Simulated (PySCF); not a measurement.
# One shape, several levels: C3H2O (propiolaldehyde)

Aim: a comparison of 6 runs (HF/STO-3G, B3LYP/6-311+G**, M06-2X/6-311+G**, TPSS/6-311+G**, wB97M-V/6-311+G**, SCS-MP2/6-311+G**) of C3H2O (propiolaldehyde). Input form: a Python script.

The calculation is run with PySCF 2.14.0.

2 further runs of the same task are left out: 2 set aside as unsound or not needed. Runs told in other sessions of the task aren't counted.

**What is known from experiment.**

Propynal (HC≡C–CHO), free molecule: measured structure, rotational constants and dipole moment

Rotational spectroscopy gives the most precise data. A least-squares fit to Fourier-transform microwave and millimetre-wave lines of the main isotopologue in the gas phase, new lines being combined with literature ones, yields A = 68035.25798 ± 0.00032 MHz, B = 4826.223741 ± 0.000022 MHz and C = 4499.591856 ± 0.000023 MHz (S reduction, Iʳ representation) [2]. An earlier fit tabulated beside it differs by about 1 kHz in A and 0.1 kHz in B and C [2]. The constants belong to the ground vibrational state, and zero-point motion changes them by far more than these uncertainties, so constants computed from an equilibrium geometry need a vibrational correction before comparison.

Electron diffraction on the gas, analysed together with microwave data, gives the individual bond lengths and angles. A reference work lists these thermal-average (r_g) distances from a 1972 study: C≡C 1.211 ± 0.006 Å, C=O 1.214 ± 0.005 Å, C–C 1.4527 ± 0.0023 Å, acetylenic C–H 1.085 ± 0.007 Å and aldehyde C–H 1.130 ± 0.006 Å [1]. The C≡C and C=O lengths differ by less than their uncertainties, whereas the aldehyde C–H bond is clearly longer than the acetylenic one.

The angles from the same study refer to the zero-point average structure: C–C=O is 124.2 ± 0.2°, O=C–H 122.1 ± 0.8° and C≡C–C 178.6 ± 0.3° [1]. The chain is thus slightly bent, with the triple bond anti to C=O [1]. Because distances and angles are averaged differently, they do not form a single consistent geometry.

For the total electric dipole moment, a reference work gives 2.47 D [3], slightly above the usual value of about 2.4 D.

Sources

[1] a printed reference work, on gas-phase structures of small organic molecules
[2] "High Spectral Resolution Observations of Propynal (HCCCHO) towards TMC-1 from the GOTHAM Large Program on the Green Bank Telescope" (2024, arXiv:2409.16435)
[3] a printed reference work, on electric dipole moments of carbon-containing molecules

This is context; the session makes no direct comparison.

### Step 1. The structure to begin with

C3H2O has 6 atoms, charge 0, and is taken as a singlet. As SMILES, `C#CC=O`. The shape is that of a PBE0-D4/def2-TZVP optimisation.

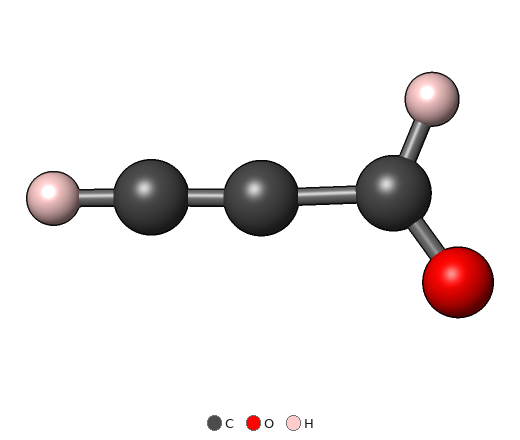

Viewed from a chosen angle; carbon dark grey, oxygen red, hydrogen pink.

### Step 2. A single-point energy at HF/STO-3G (run 1)

mol.xyz

```xyz
6

C     -0.362100     1.068300    -1.031800
C     -0.096200     0.205600    -0.238600
C      0.272800    -0.794900     0.734400
O     -0.319100    -1.829900     0.889400
H     -0.613300     1.822400    -1.741500
H      1.160000    -0.535700     1.342000
```

job.py

```python
# C#CC=O
from pyscf import gto

mol = gto.M(
    atom='mol.xyz',
    max_memory=1860,
    charge=0,
    basis='sto-3g',
    verbose=3,
)

mf = mol.RHF()
mf.conv_tol = 1e-10
mf.kernel()
if not mf.converged:
    mf = mf.newton().run(mf.mo_coeff, mf.mo_occ)

e_final = mf.e_tot
print('E(%s) = %.9f' % ('HF', e_final))
```

The run is started by

```bash
OMP_NUM_THREADS=1 python job.py
```

The program printed:

```text
<dir> SyntaxWarning: invalid escape sequence '\W'
  S = {(paw_set(r)[0], bool(re.search(r"spin_orbit\W+true|paw_fr", str((r.get("files") or {}).get("input") or "")) or re.search("(?i)spin.orbit\W+(value\W+)?(true|yes)|value\W+spin-orbit", json.dumps(r.get("inputs"), default=str)))) for r in records}
converged SCF energy = -187.08127739245
E(HF) = -187.081277392
```

Run time: 0.87 s. Hardware: 1 thread of Arm Neoverse V1, shared host; peak memory 0.11 GiB.

### Step 3. A single-point energy at B3LYP/6-311+G(d,p) (run 2)

calc.py

```python
from pyscf import gto, dft

system = gto.M(
    atom='''
C   -0.362100   1.068300  -1.031800
C   -0.096200   0.205600  -0.238600
C    0.272800  -0.794900   0.734400
O   -0.319100  -1.829900   0.889400
H   -0.613300   1.822400  -1.741500
H    1.160000  -0.535700   1.342000
''',
    verbose=3,
    max_memory=1860,
    basis='6-311+g**',
)

mf = dft.RKS(system, xc='b3lyp')
mf.grids.level = 5
mf.conv_tol = 1e-10
mf.kernel()
if not mf.converged:
    mf = mf.newton().run(mf.mo_coeff, mf.mo_occ)

energy = mf.e_tot
print('E(%s) = %.9f' % ('B3LYP', energy))
```

The run is started by

```bash
OMP_NUM_THREADS=1 python calc.py
```

The program printed:

```text
<dir> SyntaxWarning: invalid escape sequence '\W'
  S = {(paw_set(r)[0], bool(re.search(r"spin_orbit\W+true|paw_fr", str((r.get("files") or {}).get("input") or "")) or re.search("(?i)spin.orbit\W+(value\W+)?(true|yes)|value\W+spin-orbit", json.dumps(r.get("inputs"), default=str)))) for r in records}
converged SCF energy = -190.708236210568
E(B3LYP) = -190.708236211
```

It took 22 s on 1 thread of Arm Neoverse V1, shared host; peak memory 0.49 GiB.

Runs 3 to 4 aren't shown in full; the table further down has their settings and results.

### Step 4. The energy at wB97M-V/6-311+G(d,p) (run 5)

input.py

```python
# C#CC=O
from pyscf import gto, dft

system = gto.M(
    atom='''
C   -0.362100   1.068300  -1.031800
C   -0.096200   0.205600  -0.238600
C    0.272800  -0.794900   0.734400
O   -0.319100  -1.829900   0.889400
H   -0.613300   1.822400  -1.741500
H    1.160000  -0.535700   1.342000
''',
    max_memory=1860,
    basis='6-311+g**',
    verbose=4,
)

mf = dft.RKS(system, xc='wb97m-v')
mf.grids.level = 5
mf.conv_tol = 1e-10
mf.nlcgrids.level = 1
mf.kernel()
if not mf.converged:
    mf = mf.newton().run(mf.mo_coeff, mf.mo_occ)

etot = mf.e_tot
print('Final energy', etot)
```

The run is started by

```bash
OMP_NUM_THREADS=1 python input.py
```

The program printed:

```text
<dir> SyntaxWarning: invalid escape sequence '\W'
  S = {(paw_set(r)[0], bool(re.search(r"spin_orbit\W+true|paw_fr", str((r.get("files") or {}).get("input") or "")) or re.search("(?i)spin.orbit\W+(value\W+)?(true|yes)|value\W+spin-orbit", json.dumps(r.get("inputs"), default=str)))) for r in records}

PySCF version 2.14.0

[... 88 lines left out ...]
converged SCF energy = -190.638165434365
Final energy -190.63816543436485
```

Wall time 1.7 min (1 thread of Arm Neoverse V1, shared host); peak memory 0.55 GiB.

### Step 5. The energy at SCS-MP2/6-311+G(d,p) (run 6)

Edit mol.xyz of step 2 so:

```diff
@@ -1,3 +1,3 @@
 6
-
+C3H2O
 C     -0.362100     1.068300    -1.031800
```

job.py

```python
from pyscf import gto, scf, mp

mol = gto.M(
    atom='mol.xyz',
    basis='6-311+g**',
    spin=0,
    max_memory=1860,
    verbose=3,
    charge=0,
)

mf = scf.RHF(mol)
mf.conv_tol = 1e-10
mf.kernel()
if not mf.converged:
    mf = mf.newton().run(mf.mo_coeff, mf.mo_occ)

pt = mp.MP2(mf, frozen=4).run()
energy = mf.e_tot + 1.2 * pt.e_corr_os + pt.e_corr_ss / 3
print(f'total energy: {energy:.8f} hartree')
```

The run is started by

```bash
OMP_NUM_THREADS=1 python job.py
```

The program printed:

```text
<dir> SyntaxWarning: invalid escape sequence '\W'
  S = {(paw_set(r)[0], bool(re.search(r"spin_orbit\W+true|paw_fr", str((r.get("files") or {}).get("input") or "")) or re.search("(?i)spin.orbit\W+(value\W+)?(true|yes)|value\W+spin-orbit", json.dumps(r.get("inputs"), default=str)))) for r in records}
converged SCF energy = -189.592360785213
E(RMP2) = -190.185044275643  E_corr = -0.592683490429951
E(SCS-RMP2) = -190.169924047985  E_corr = -0.577563262771859
total energy: -190.16992405 hartree
```

It took 3.9 s on 1 thread of Arm Neoverse V1, shared host; peak memory 0.24 GiB.

### Step 6. The series

```
run              level  integration grid  nlc grid  energy (Eh)  dipole moment (D) of the reference  HOMO energy (eV)  LUMO energy (eV)  wall time
  1          HF/STO-3G                 –         –  -187.081277                                1.73             -9.36              6.19     0.87 s
  2    B3LYP/6-311+G**                 5         –  -190.708236                                3.06             -8.00             -2.50       22 s
  3   M06-2X/6-311+G**                 5         –  -190.624478                                3.04             -9.99             -1.25       49 s
  4     TPSS/6-311+G**                 5         –  -190.734428                                2.96             -6.65             -3.10       70 s
  5  wB97M-V/6-311+G**                 5         1  -190.638165                                3.02            -10.75             -0.07    1.7 min
  6  SCS-MP2/6-311+G**                 –         –  -190.169924                                3.36            -11.68              1.60      3.9 s
```

### Step 7. Summary of results

```
                                          quantity          value
                               run 6: total energy  -190.16992 Eh
       run 6: dipole moment (Hartree–Fock density)         3.36 D
        run 6: HOMO energy (Hartree–Fock orbitals)      -11.68 eV
        run 6: LUMO energy (Hartree–Fock orbitals)        1.60 eV
      run 6: HOMO–LUMO gap (Hartree–Fock orbitals)       13.27 eV
run 6: correlation energy (4 core orbitals frozen)     -577.6 mEh
```

In words: Over runs 1, 2, 3, 4, 5 the dipole moment (its size) runs from 1.73 D (HF/STO-3G) to 3.06 D (B3LYP/6-311+G**). The two ends differ in method and basis. Over runs 1, 2, 3, 4, 5 the HOMO–LUMO gap runs from 3.55 eV (TPSS/6-311+G**) to 15.55 eV (HF/STO-3G). Totals of different functionals can't be ranked against each other. In run 1 the basis is minimal, so the values are rough. All runs together took 4.1 min, the longest 1.7 min.
